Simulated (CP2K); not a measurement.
# CH3I (methyl iodide): levels of theory compared

Wanted: a comparison of 3 runs (BLYP-D3(BJ)/DZVP-MOLOPT-SR-GTH, PBE/DZVP-MOLOPT-SR-GTH, PBE/TZV2P-MOLOPT-PBE-GTH) of CH3I (methyl iodide). 

The calculation is run with CP2K 2026.2.

**What is known from experiment.**

The most precise values here come from optical frequency comb Fourier transform spectroscopy of the vapour in a multipass cell at 296 K. A fit to the ν₄ band, the degenerate asymmetric C–H stretch, places its origin at 3060.07846 ± 0.00003 cm⁻¹ [1]. The hot band ν₃+ν₄−ν₃ has its origin at 3062.04686 ± 0.00005 cm⁻¹ [1]; it starts from a molecule already excited in ν₃, the C–I stretch, and so is not a fundamental. The same fits give A = 5.144014 ± 0.000002 and B = 0.25033919 ± 0.00000003 cm⁻¹ for the v₄ = 1 state, and A = 5.147074 ± 0.000009 and B = 0.24852518 ± 0.00000002 cm⁻¹ for v₃ = v₄ = 1 [1]. These are constants of vibrationally excited states; for the ground state, a reference work gives B₀ = 0.250217 cm⁻¹ [3], and the 7501.31 MHz of another [2] is the same value in other units. The symmetric stretch ν₁ is centred at 2971 cm⁻¹ in the comb spectrum [1], against a compiled 2953.2 cm⁻¹ [3]; Fermi resonance with 2ν₅, and the way it is allowed for, may explain the difference. The other compiled fundamentals are ν₂ = 1250.8, ν₃ = 533.2, ν₅ = 1438.2 and ν₆ = 882.7 cm⁻¹, with ν₄ at 3060.3 cm⁻¹ [3].

The remaining values are taken from reference works and are not offered as fine tests. The C–H bond length is listed as 1.100 ± 0.01 Å, a dated value that is probably too long, and the C–I length as 2.140 ± 0.005 Å, both from spectroscopy [4]; another reference work gives 2.132 Å for C–I [5]. The dipole moment is given as 1.62 D [7] and, in an older value, as 1.59 D [6]. An older mean polarisability is 7.29 × 10⁻²⁴ cm³ [13]. The first ionisation energy is listed as 9.538 eV [3], and photoelectron values are 9.54 eV (vertical, e orbital) and 9.55 eV (adiabatic, to the ²E₃/₂ cation) [8]; the order of the last two is not significant at this precision. The A–X absorption continuum peaks at 38600 cm⁻¹ [3]. The C–I bond strength is 239 kJ/mol [11], or about 2.5 eV, while an old thermochemical value of 2.33 eV [3] appears too low. Relative to a static calculation without spin–orbit coupling, the C–H stretching fundamentals lie roughly 4 % below the harmonic wavenumbers, and spin–orbit coupling lowers both the first ionisation energy and the C–I dissociation energy by roughly 0.3 eV, the latter being lowered by a further 0.2 eV or so by zero-point motion. The gas-phase enthalpy of formation is 14.4 kJ/mol [10] and the proton affinity 691.7 kJ/mol [9]. The ¹²⁷I quadrupole coupling constant in the gas is −1934 MHz, and −1929 MHz in the deuterated species [12].

Sources

[1] "Line Positions and Intensities of the {\nu}$_4$ Band of Methyl Iodide Using Mid-Infrared Optical Frequency Comb Fourier Transform Spectroscopy" (2020, arXiv:2007.03718)
[2] a printed reference work, on rotational energy levels of symmetric rotor molecules
[3] a printed reference work, on electronic states and constants of methyl halide molecules
[4] a printed reference work, on bond lengths and angles of small carbon compounds
[5] a printed reference work, on hydrolysis kinetics and structure of acyl halides
[6] a printed reference work, on direct reactions of metals with organic halides
[7] a printed reference work, on permittivity and dipole moments of gases
[8] a printed reference work, on ionization energies of small gas-phase molecules
[9] a printed reference work, on gas-phase proton affinities of small molecules
[10] a printed reference work, on standard thermodynamic properties of chemical substances
[11] a printed reference work, on naming, properties and preparation of alkyl halides
[12] a printed reference work, on iodine nuclear quadrupole resonance frequencies and coupling constants
[13] a printed reference work, on dielectric and polar properties of organic molecules

The runs below aren't set against these values.

## Step 1: The molecule

The species is CH3I (5 atoms), meant as a singlet with charge 0. As SMILES, `CI`. The shape is that of a PBE0-D4/def2-TZVP optimisation.

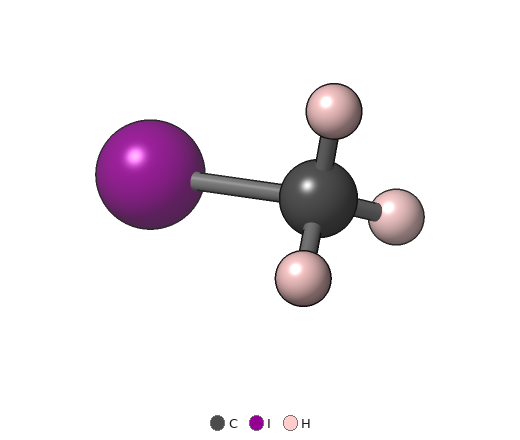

Viewed from a chosen angle; carbon dark grey, iodine purple, hydrogen pink.

## Step 2: The energy at BLYP-D3(BJ)/DZVP-MOLOPT-SR-GTH (core potential) (run 1)

The input, molecule.inp:

```
&GLOBAL
  PROJECT_NAME molecule
  RUN_TYPE ENERGY
  PRINT_LEVEL MEDIUM
&END GLOBAL

&FORCE_EVAL
  METHOD QS
  &DFT
    BASIS_SET_FILE_NAME BASIS_MOLOPT
    POTENTIAL_FILE_NAME GTH_POTENTIALS
    &QS
      METHOD GPW
      EPS_DEFAULT 1.0E-10
    &END QS
    # real-space grids
    &MGRID
      CUTOFF 400
      REL_CUTOFF 50
      NGRIDS 4
    &END MGRID
    &POISSON
      PERIODIC NONE
      POISSON_SOLVER WAVELET
    &END POISSON
    &SCF
      SCF_GUESS ATOMIC
      EPS_SCF 1.0E-06
      MAX_SCF 40
      &OT
        MINIMIZER DIIS
        PRECONDITIONER FULL_ALL
      &END OT
      &OUTER_SCF
        EPS_SCF 1.0E-06
        MAX_SCF 8
      &END OUTER_SCF
    &END SCF
    &XC
      &XC_FUNCTIONAL BLYP
      &END XC_FUNCTIONAL
      &VDW_POTENTIAL
        POTENTIAL_TYPE PAIR_POTENTIAL
        &PAIR_POTENTIAL
          TYPE DFTD3(BJ)
          PARAMETER_FILE_NAME dftd3.dat
          REFERENCE_FUNCTIONAL BLYP
          R_CUTOFF 15
        &END PAIR_POTENTIAL
      &END VDW_POTENTIAL
    &END XC
    &PRINT
      &MOMENTS
        PERIODIC F
        REFERENCE COM
        MAX_MOMENT 1
      &END MOMENTS
      &MO_CUBES
        NLUMO 5
        NHOMO -1
        WRITE_CUBE F
      &END MO_CUBES
      &HIRSHFELD OFF
      &END HIRSHFELD
    &END PRINT
  &END DFT
  &SUBSYS
    # vacuum box
    &CELL
      ABC 12.4 12.4 12.4
      PERIODIC NONE
    &END CELL
    &COORD
      UNIT bohr
      C     -0.0833369    -0.3075151     0.2894682
      I      0.6955326     2.5664937    -2.4159393
      H      1.4374202    -1.6810815     0.1954733
      H     -0.1667305     0.5809396     2.1366188
      H     -1.8828853    -1.1588179    -0.2056211
    &END COORD
    &TOPOLOGY
      &CENTER_COORDINATES
      &END CENTER_COORDINATES
    &END TOPOLOGY
    &KIND C
      BASIS_SET DZVP-MOLOPT-SR-GTH-q4
      POTENTIAL GTH-BLYP-q4
    &END KIND
    &KIND I
      BASIS_SET DZVP-MOLOPT-SR-GTH-q7
      POTENTIAL GTH-BLYP-q7
    &END KIND
    &KIND H
      BASIS_SET DZVP-MOLOPT-SR-GTH-q1
      POTENTIAL GTH-BLYP-q1
    &END KIND
  &END SUBSYS
&END FORCE_EVAL
```

Run with:

```bash
$ OMP_NUM_THREADS=1 cp2k.psmp -i molecule.inp > molecule.out 2>&1
```

The log of the run:

```text
CP2K| version string:                                       CP2K version 2026.2
[...]
 GLOBAL| Method name                                                        CP2K
[...]
 GLOBAL| Run type                                                         ENERGY
[...]
 DFT| Spin restricted Kohn-Sham (RKS) calculation                            RKS
 DFT| Multiplicity                                                             1
[...]
 DFT| Charge                                                                   0
[...]
 FUNCTIONAL| BECKE88:
 FUNCTIONAL| LYP:
[...]
 QS| Method:                                                                 GPW
[...]
 QS| Density cutoff [a.u.]:                                                200.0
[...]
 QS| Relative density cutoff [a.u.]:                                        25.0
[...]
                             - Atoms:                                          5
[...]
                             - Spherical basis functions:                     41
[...]
 Number of electrons:                                                         14
[...]
     1 OT DIIS     0.15E+00    3.1     0.28823752       -17.4036231050 -1.74E+01
[...]
    22 OT DIIS     0.15E+00    2.5     0.00000060       -18.8510271819 -1.31E-11
  *** SCF run converged in    22 steps ***
[...]
  Overlap energy of the core charge distribution:               0.00000103769032
  Self energy of the core charge distribution:                -42.26570521455987
  Core Hamiltonian energy:                                     10.65227271878196
  Hartree energy:                                              17.76001496856607
  Exchange-correlation energy:                                 -4.99136724805300
  Dispersion energy:                                           -0.00624344432647
  Total energy:                                               -18.85102718190099
[...]
                     Mulliken Population Analysis
 #  Atom  Element  Kind  Atomic population                           Net charge
       1     C        1          4.258707                             -0.258707
       2     I        2          6.990792                              0.009208
       3     H        3          0.916845                              0.083155
       4     H        3          0.916833                              0.083167
       5     H        3          0.916823                              0.083177
 # Total charge                             14.000000                  0.000000
[...]
 HOMO - LUMO gap [eV] :    4.518874
 ENERGY| Total FORCE_EVAL ( QS ) energy [hartree]            -18.851027181900989
[...]
```

Run time: 57 s. Hardware: 1 thread of Arm Neoverse V1, shared host; peak memory 1.2 GiB.

## Step 3: The energy at PBE/DZVP-MOLOPT-SR-GTH (core potential) (run 2)

The input, run.inp:

```
&GLOBAL
   PROJECT run
   RUN_TYPE ENERGY
   PRINT_LEVEL MEDIUM
&END
&FORCE_EVAL
   METHOD Quickstep
   &DFT
      BASIS_SET_FILE_NAME BASIS_MOLOPT
      POTENTIAL_FILE_NAME GTH_POTENTIALS
      &QS
         METHOD GPW
         EPS_DEFAULT 1.0E-10
      &END
      &MGRID
         CUTOFF 400
         REL_CUTOFF 50
         NGRIDS 4
      &END
      ! isolated system
      &POISSON
         PERIODIC NONE
         POISSON_SOLVER WAVELET
      &END
      ! SCF settings
      &SCF
         SCF_GUESS ATOMIC
         EPS_SCF 1.0E-06
         MAX_SCF 40
         &OT
            MINIMIZER DIIS
            PRECONDITIONER FULL_SINGLE_INVERSE
         &END
         &OUTER_SCF
            EPS_SCF 1.0E-06
            MAX_SCF 10
         &END
      &END
      ! functional
      &XC
         &XC_FUNCTIONAL PBE
         &END
      &END
      &PRINT
         &MOMENTS
            PERIODIC F
            REFERENCE COM
            MAX_MOMENT 1
         &END
         &MO_CUBES
            NLUMO 1
            NHOMO -1
            WRITE_CUBE F
         &END
         &HIRSHFELD OFF
         &END
      &END
   &END
   ! atoms, cell and kinds
   &SUBSYS
      &CELL
         ABC 12.4 12.4 12.4
         PERIODIC NONE
      &END
      &COORD
         C     -0.044100    -0.162730     0.153180
         I      0.368060     1.358130    -1.278460
         H      0.760650    -0.889590     0.103440
         H     -0.088230     0.307420     1.130650
         H     -0.996380    -0.613220    -0.108810
      &END
      &TOPOLOGY
         &CENTER_COORDINATES
         &END
      &END
      &KIND C
         BASIS_SET DZVP-MOLOPT-SR-GTH-q4
         POTENTIAL GTH-PBE-q4
      &END
      &KIND I
         BASIS_SET DZVP-MOLOPT-SR-GTH-q7
         POTENTIAL GTH-PBE-q7
      &END
      &KIND H
         BASIS_SET DZVP-MOLOPT-SR-GTH-q1
         POTENTIAL GTH-PBE-q1
      &END
   &END
&END
```

Run with:

```bash
$ OMP_NUM_THREADS=1 cp2k.psmp run.inp > run.out
```

The log of the run:

```text
CP2K| version string:                                       CP2K version 2026.2
[...]
 GLOBAL| Method name                                                        CP2K
[...]
 GLOBAL| Run type                                                         ENERGY
[...]
 DFT| Spin restricted Kohn-Sham (RKS) calculation                            RKS
 DFT| Multiplicity                                                             1
[...]
 DFT| Charge                                                                   0
[...]
 FUNCTIONAL| PBE:
 QS| Method:                                                                 GPW
[...]
 QS| Density cutoff [a.u.]:                                                200.0
[...]
 QS| Relative density cutoff [a.u.]:                                        25.0
[...]
                             - Atoms:                                          5
[...]
                             - Spherical basis functions:                     41
[...]
 Number of electrons:                                                         14
[...]
     1 OT DIIS     0.80E-01    3.3     0.24244307       -17.4659754630 -1.75E+01
[...]
    21 OT DIIS     0.80E-01    2.7     0.00000064       -18.9229471020 -4.34E-11
  *** SCF run converged in    21 steps ***
[...]
  Overlap energy of the core charge distribution:               0.00000106390812
  Self energy of the core charge distribution:                -42.24972408358772
  Core Hamiltonian energy:                                     10.61185867354196
  Hartree energy:                                              17.77275980850895
  Exchange-correlation energy:                                 -5.05784256439294
  Total energy:                                               -18.92294710202164
[...]
                     Mulliken Population Analysis
 #  Atom  Element  Kind  Atomic population                           Net charge
       1     C        1          4.301363                             -0.301363
       2     I        2          6.985785                              0.014215
       3     H        3          0.904285                              0.095715
       4     H        3          0.904283                              0.095717
       5     H        3          0.904284                              0.095716
 # Total charge                             14.000000                 -0.000000
[...]
  Dipole moment [Debye]
    X= -0.2746657E+00 Y= -0.1013470E+01 Z=  0.9539930E+00  Total=      1.4186846
[...]
 HOMO - LUMO gap [eV] :    4.531858
 ENERGY| Total FORCE_EVAL ( QS ) energy [hartree]            -18.922947102021638
[...]
```

Wall time 60 s (1 thread of Arm Neoverse V1, shared host); peak memory 1.2 GiB.

## Step 4: A single-point energy at PBE/TZV2P-MOLOPT-PBE-GTH (core potential) (run 3)

The input, calc.inp:

```
&global
  project calc
  run_type ENERGY
  print_level MEDIUM
&end global

&force_eval
  method Quickstep
  &dft
    basis_set_file_name BASIS_MOLOPT_UZH
    potential_file_name POTENTIAL_UZH
    &qs
      method GPW
      eps_default 1.0E-10
    &end qs
    &mgrid
      cutoff 400
      rel_cutoff 50
      ngrids 4
    &end mgrid
    &poisson
      periodic NONE
      poisson_solver WAVELET
    &end poisson
    &scf
      scf_guess ATOMIC
      eps_scf 1.0E-06
      max_scf 80
      added_mos 3
      &diagonalization
        algorithm STANDARD
      &end diagonalization
      &mixing
        method BROYDEN_MIXING
        alpha 0.2
        nbuffer 8
      &end mixing
    &end scf
    &xc
      &xc_functional PBE
      &end xc_functional
    &end xc
    &print
      &moments
        periodic F
        reference COM
        max_moment 1
      &end moments
      &mo ON
        energies T
        occupation_numbers T
        ndigits 6
        &each
          qs_scf 0
        &end each
        add_last NUMERIC
      &end mo
      &hirshfeld OFF
      &end hirshfeld
    &end print
  &end dft
  &subsys
    &cell
      abc 12.4 12.4 12.4
      periodic NONE
    &end cell
    &coord
      UNIT bohr
      C     -0.0833369    -0.3075151     0.2894682
      I      0.6955326     2.5664937    -2.4159393
      H      1.4374202    -1.6810815     0.1954733
      H     -0.1667305     0.5809396     2.1366188
      H     -1.8828853    -1.1588179    -0.2056211
    &end coord
    &topology
      &center_coordinates
      &end center_coordinates
    &end topology
    &kind C
      basis_set TZV2P-MOLOPT-PBE-GTH-q4
      potential GTH-PBE-q4
    &end kind
    &kind I
      basis_set TZV2P-MOLOPT-PBE-GTH-q7
      potential GTH-PBE-q7
    &end kind
    &kind H
      basis_set TZV2P-MOLOPT-PBE-GTH-q1
      potential GTH-PBE-q1
    &end kind
  &end subsys
&end force_eval
```

Run with:

```bash
$ OMP_NUM_THREADS=1 cp2k.psmp calc.inp > calc.out
```

The log of the run:

```text
CP2K| version string:                                       CP2K version 2026.2
[...]
 GLOBAL| Method name                                                        CP2K
[...]
 GLOBAL| Run type                                                         ENERGY
[...]
 DFT| Spin restricted Kohn-Sham (RKS) calculation                            RKS
 DFT| Multiplicity                                                             1
[...]
 DFT| Charge                                                                   0
[...]
 FUNCTIONAL| PBE:
 QS| Method:                                                                 GPW
[...]
 QS| Density cutoff [a.u.]:                                                200.0
[...]
 QS| Relative density cutoff [a.u.]:                                        25.0
[...]
                             - Atoms:                                          5
[...]
                             - Spherical basis functions:                    100
[...]
 Number of electrons:                                                         14
[...]
     1 NoMix/Diag. 0.20E+00    3.2     0.73973770       -18.6833094932 -1.87E+01
[...]
    28 Broy./Diag. 0.20E+00    3.3     0.00000057       -18.9256619316 -3.80E-07
  *** SCF run converged in    28 steps ***
[...]
  Overlap energy of the core charge distribution:               0.00000109262137
  Self energy of the core charge distribution:                -42.23390893129242
  Core Hamiltonian energy:                                     10.58024323530962
  Hartree energy:                                              17.77961729370250
  Exchange-correlation energy:                                 -5.05161462196434
  Total energy:                                               -18.92566193162328
[...]
                     Mulliken Population Analysis
 #  Atom  Element  Kind  Atomic population                           Net charge
       1     C        1          3.979786                              0.020214
       2     I        2          7.121828                             -0.121828
       3     H        3          0.966131                              0.033869
       4     H        3          0.966091                              0.033909
       5     H        3          0.966164                              0.033836
 # Total charge                             14.000000                 -0.000000
[...]
  Dipole moment [Debye]
    X= -0.3238684E+00 Y= -0.1195045E+01 Z=  0.1124918E+01  Total=      1.6728609
 ENERGY| Total FORCE_EVAL ( QS ) energy [hartree]            -18.925661931623278
[...]
```

Wall time 93 s (1 thread of Arm Neoverse V1, shared host); peak memory 2.2 GiB.

## Step 5: All runs side by side

| run | level | core potential | ot preconditioner | energy (Eh) | dipole moment (D) | HOMO energy (eV) | LUMO energy (eV) | wall time |
| --- | --- | --- | --- | --- | --- | --- | --- | --- |
| 1 | BLYP-D3(BJ)/DZVP-MOLOPT-SR-GTH (core potential) | GTH-BLYP | FULL_ALL | -18.851027 | 1.39 | -5.85 | -1.33 | 57 s |
| 2 | PBE/DZVP-MOLOPT-SR-GTH (core potential) | GTH-PBE | FULL_SINGLE_INVERSE | -18.922947 | 1.42 | -6.03 | -1.50 | 60 s |
| 3 | PBE/TZV2P-MOLOPT-PBE-GTH (core potential) | GTH-PBE | – | -18.925662 | 1.67 | -6.13 | -1.61 | 93 s |

## Step 6: Results

| quantity | value |
| --- | --- |
| run 3: total energy | -18.92566 Eh |
| run 3: dipole moment | 1.67 D |
| run 3: HOMO energy | -6.13 eV |
| run 3: LUMO energy | -1.61 eV |
| run 3: HOMO–LUMO gap | 4.52 eV |

In words: The dipole moment (its size) runs from 1.39 D (BLYP-D3(BJ)/DZVP-MOLOPT-SR-GTH) to 1.67 D (PBE/TZV2P-MOLOPT-PBE-GTH). The two ends differ in method and basis. The HOMO–LUMO gap runs from 4.52 eV (BLYP-D3(BJ)/DZVP-MOLOPT-SR-GTH) to 4.53 eV (PBE/DZVP-MOLOPT-SR-GTH). Totals of different functionals can't be ranked against each other. All runs together took 3.5 min, the longest 93 s.
